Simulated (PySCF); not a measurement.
**triplet IBr at 3 levels**

Wanted: a comparison of 3 runs (UHF/STO-3G, UHF/3-21G, USCS-MP2/def2-TZVP) of triplet IBr. The job is set up through a Python script.

The calculation is run with PySCF 2.14.0.

4 further runs of the same task are left out: 4 set aside as unsound or not needed.

**Experimental background.**

Iodine monobromide is a heteronuclear diatomic interhalogen; the values below refer to the gas-phase molecule.

The equilibrium I–Br distance from microwave spectroscopy is 2.4691 Å [7]. A compiled bond length of 2.485 Å [8] is an older value and is too long for the equilibrium distance.

Compiled values for the dissociation of IBr into iodine and bromine atoms are 41.9 kcal/mol [4] and 1.82 eV [6], which are equal within rounding. The first is listed for 298 K but matches the dissociation energy at 0 K; the bond enthalpy at 298 K is higher by roughly 0.6 kcal/mol. An experimental bond energy of 42.8 kcal/mol is also tabulated [5], 0.9 kcal/mol above the first.

The compiled standard enthalpy of formation of the gas is 9.76 kcal/mol [1], or 40.8 kJ/mol at 298.15 K [3], the same value in different units. At 0 K it is 11.91 ± 0.02 kcal/mol [2]. The two temperatures imply different reference states, since bromine is conventionally liquid at 298 K but solid at 0 K, so the values are not interchangeable.

X-ray absorption was recorded through the ion yield from an effusive jet of IBr, using synchrotron radiation. The pre-edge resonance at the Br K-edge, a transition from Br 1s to the 4pσ* orbital, lies at about 13474 eV, roughly 1 eV higher than in Br₂ and 2 eV lower than in CF₃Br [9]. The I K-edge has its inflection point at about 33165 eV, on an energy scale calibrated at the Xe K-edge; it is broadened by a lifetime width of about 10 eV and by pre-edge resonances [9]. Neither energy is a direct measure of a 1s ionization energy.

Sources

[1] a printed reference work, on standard formation enthalpies of inorganic substances
[2] a printed reference work, on enthalpies of formation of small gas molecules
[3] a printed reference work, on standard thermodynamic properties of inorganic substances
[4] a printed reference work, on bond dissociation energies of gaseous molecules
[5] a printed reference work, on polar covalence and bond energies of gaseous halides
[6] a printed reference work, on electron affinities and diatomic molecule dissociation energies
[7] a printed reference work, on gas-phase molecular structures of inorganic compounds
[8] a printed reference work, on equilibrium geometries of small main-group molecules
[9] "X-ray induced electron and ion fragmentation dynamics in IBr" (2023, arXiv:2302.02495)

The runs below aren't set against these values.

### 1 The system as given

IBr has 2 atoms, charge 0, and is taken as a triplet. SMILES of the parent species: `BrI`. The shape is that of a GFN2-xTB optimisation. That shape belongs to the parent species and isn't relaxed for this state.

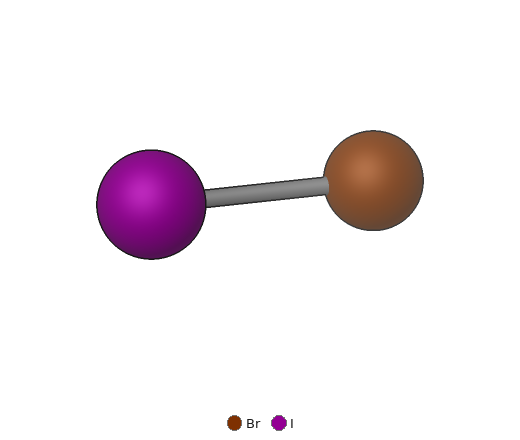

The structure, seen from a chosen angle (bromine brown, iodine purple).

### 2 A single-point energy at UHF/STO-3G (run 1)

Input file run.py:

```python
from pyscf import gto, scf

mol = gto.M(
    atom='''
Br     0.000000     0.000000     0.000000
I      0.000000     0.000000     4.644890
''',
    max_memory=1860,
    verbose=4,
    unit='bohr',
    spin=2,
    basis='sto-3g',
)

calc0 = scf.UHF(mol)
calc0.conv_tol = 1e-10
calc0.kernel()
if not calc0.converged:
    calc0 = calc0.newton().run(calc0.mo_coeff, calc0.mo_occ)

e_final = calc0.e_tot
print(f'total energy: {e_final:.8f} hartree')
```

Launch:

```console
$ OMP_NUM_THREADS=1 python run.py
```

The program printed:

```text
PySCF version 2.14.0

[INPUT] num. atoms = 2
[INPUT] num. electrons = 88
[INPUT] charge = 0
[INPUT] spin (= nelec alpha-beta = 2S) = 2
[INPUT] symmetry False subgroup None
[INPUT] Mole.unit = bohr
[INPUT] Symbol           X                Y                Z      unit          X                Y                Z       unit  Magmom
[INPUT]  1 Br     0.000000000000   0.000000000000   0.000000000000 AA    0.000000000000   0.000000000000   0.000000000000 Bohr   0.0
[INPUT]  2 I      0.000000000000   0.000000000000   2.457969935230 AA    0.000000000000   0.000000000000   4.644890000000 Bohr   0.0

nuclear repulsion = 399.363601721462
number of shells = 19
number of NR pGTOs = 135
number of NR cGTOs = 45
basis = sto-3g
ecp = {}

******** <class 'pyscf.scf.uhf.UHF'> ********
method = UHF
initial guess = minao
damping factor = 0
level_shift factor = 0
DIIS = <class 'pyscf.scf.diis.CDIIS'>
diis_start_cycle = 1
diis_space = 8
diis_damp = 0
SCF conv_tol = 1e-10
SCF conv_tol_grad = None
SCF max_cycles = 50
direct_scf = True
direct_scf_tol = 1e-13
number electrons alpha = 45  beta = 43
Set gradient conv threshold to 1e-05
init E= -9369.36180014585
cycle= 1 E= -9395.24209551731  delta_E= -25.9  |g|= 0.0868  |ddm|= 1.89
cycle= 2 E= -9395.24501951095  delta_E= -0.00292  |g|= 0.00766  |ddm|= 0.113
cycle= 3 E= -9395.24510800362  delta_E= -8.85e-05  |g|= 0.00261  |ddm|= 0.0215
cycle= 4 E= -9395.24514773884  delta_E= -3.97e-05  |g|= 0.00224  |ddm|= 0.0155
cycle= 5 E= -9395.24520130884  delta_E= -5.36e-05  |g|= 0.00206  |ddm|= 0.023
cycle= 6 E= -9395.24540559468  delta_E= -0.000204  |g|= 0.00071  |ddm|= 0.186
cycle= 7 E= -9395.24540699822  delta_E= -1.4e-06  |g|= 0.000272  |ddm|= 0.032
cycle= 8 E= -9395.24540883411  delta_E= -1.84e-06  |g|= 6.48e-05  |ddm|= 0.018
cycle= 9 E= -9395.24540891939  delta_E= -8.53e-08  |g|= 5.6e-06  |ddm|= 0.00338
cycle= 10 E= -9395.24540892013  delta_E= -7.42e-10  |g|= 1.43e-07  |ddm|= 0.000296
cycle= 11 E= -9395.24540892014  delta_E= -7.28e-12  |g|= 6.22e-08  |ddm|= 4.09e-06
Extra cycle  E= -9395.24540892014  delta_E= 3.64e-12  |g|= 4.54e-08  |ddm|= 2.36e-07
converged SCF energy = -9395.24540892014  <S^2> = 2  2S+1 = 3
total energy: -9395.24540892 hartree
```

Wall time 0.54 s (1 thread of Intel Xeon 6975P-C (Granite Rapids), shared host); peak memory 0.12 GiB.

### 3 The energy at UHF/3-21G (run 2)

Input file job.py:

```python
from pyscf import gto

mol = gto.Mole()
mol.atom = '''
Br       0.000000       0.000000       0.000000
I        0.000000       0.000000       2.457970
'''
mol.verbose = 3
mol.basis = '3-21g'
mol.spin = 2
mol.max_memory = 1860
mol.build()

myscf = mol.UHF()
myscf.conv_tol = 1e-10
myscf.kernel()
if not myscf.converged:
    myscf = myscf.newton().run(myscf.mo_coeff, myscf.mo_occ)

energy = myscf.e_tot
print('Final energy', energy)
```

Launch:

```console
$ OMP_NUM_THREADS=1 python job.py
```

The program printed:

```text
WARN: HOMO -0.161031789597676 >= LUMO -0.346136878310911

converged SCF energy = -9447.26036135581  <S^2> = 2.0056529  2S+1 = 3.0037662
Final energy -9447.260361355813
```

Wall time 0.68 s (1 thread of Intel Xeon 6975P-C (Granite Rapids), shared host); peak memory 0.12 GiB.

### 4 The energy at USCS-MP2/def2-TZVP (core potential) (run 3)

Input file calc.py:

```python
from pyscf import gto, scf, mp

molecule = gto.M(
    atom='''
Br     0.000000     0.000000     0.000000
I      0.000000     0.000000     4.644890
''',
    spin=2,
    unit='bohr',
    ecp={'I': 'def2-svp'},
    basis='def2-tzvp',
    charge=0,
    verbose=3,
    max_memory=1860,
)

mf = scf.UHF(molecule)
mf.conv_tol = 1e-10
mf.kernel()
if not mf.converged:
    mf = mf.newton().run(mf.mo_coeff, mf.mo_occ)

pt = mp.MP2(mf, frozen=13).run()
energy = mf.e_tot + 1.2 * pt.e_corr_os + pt.e_corr_ss / 3
print('E = %.10f Eh' % energy)
```

Launch:

```console
$ OMP_NUM_THREADS=1 python calc.py
```

The program printed:

```text
WARN: HOMO -0.62535839108344 >= LUMO -0.697975957648158

WARN: HOMO -0.0163245221856284 >= LUMO -0.0239989735362623

converged SCF energy = -2869.0091955678  <S^2> = 2.023193  2S+1 = 3.0154224
E(UMP2) = -2869.76332524825  E_corr = -0.754129680449486
E(SCS-UMP2) = -2869.68303728775  E_corr = -0.673841719947088
E = -2869.6830372878 Eh
```

It took 3.3 s on 1 thread of Intel Xeon 6975P-C (Granite Rapids), shared host; peak memory 0.27 GiB.

### 5 Overview of the runs

```
run                                level  core potential  frozen core orbitals   energy (Eh)  dipole moment (D) of the reference  HOMO energy (eV)  LUMO energy (eV)  wall time
  1                           UHF/STO-3G               –                     –  -9395.245409                                1.24             -4.48              0.77     0.54 s
  2                            UHF/3-21G               –                     –  -9447.260361                                2.10             -8.03             -2.24     0.68 s
  3  USCS-MP2/def2-TZVP (core potential)        def2-svp                    13  -2869.683037                                2.14             -8.22             -1.97      3.3 s
```

### 6 Outcome

| quantity | value |
| --- | --- |
| run 3: total energy | -2869.68304 Eh |
| run 3: dipole moment (Hartree–Fock density) | 2.14 D |
| run 3: HOMO energy (Hartree–Fock orbitals) (highest over α and β) | -8.22 eV |
| run 3: LUMO energy (Hartree–Fock orbitals) (lowest over α and β) | -1.97 eV |
| run 3: correlation energy (13 core orbitals frozen) | -673.8 mEh |
| run 3: ⟨S²⟩ of the reference determinant | 2.023 |

What this shows: Some runs of one species differ in core potentials or relativity; totals across that change don't compare. In run 1 the basis is minimal, so the values are rough. In runs 1, 2 relativity is left out where basis or elements ask for it. All runs together took 4.5 s, the longest 3.3 s.
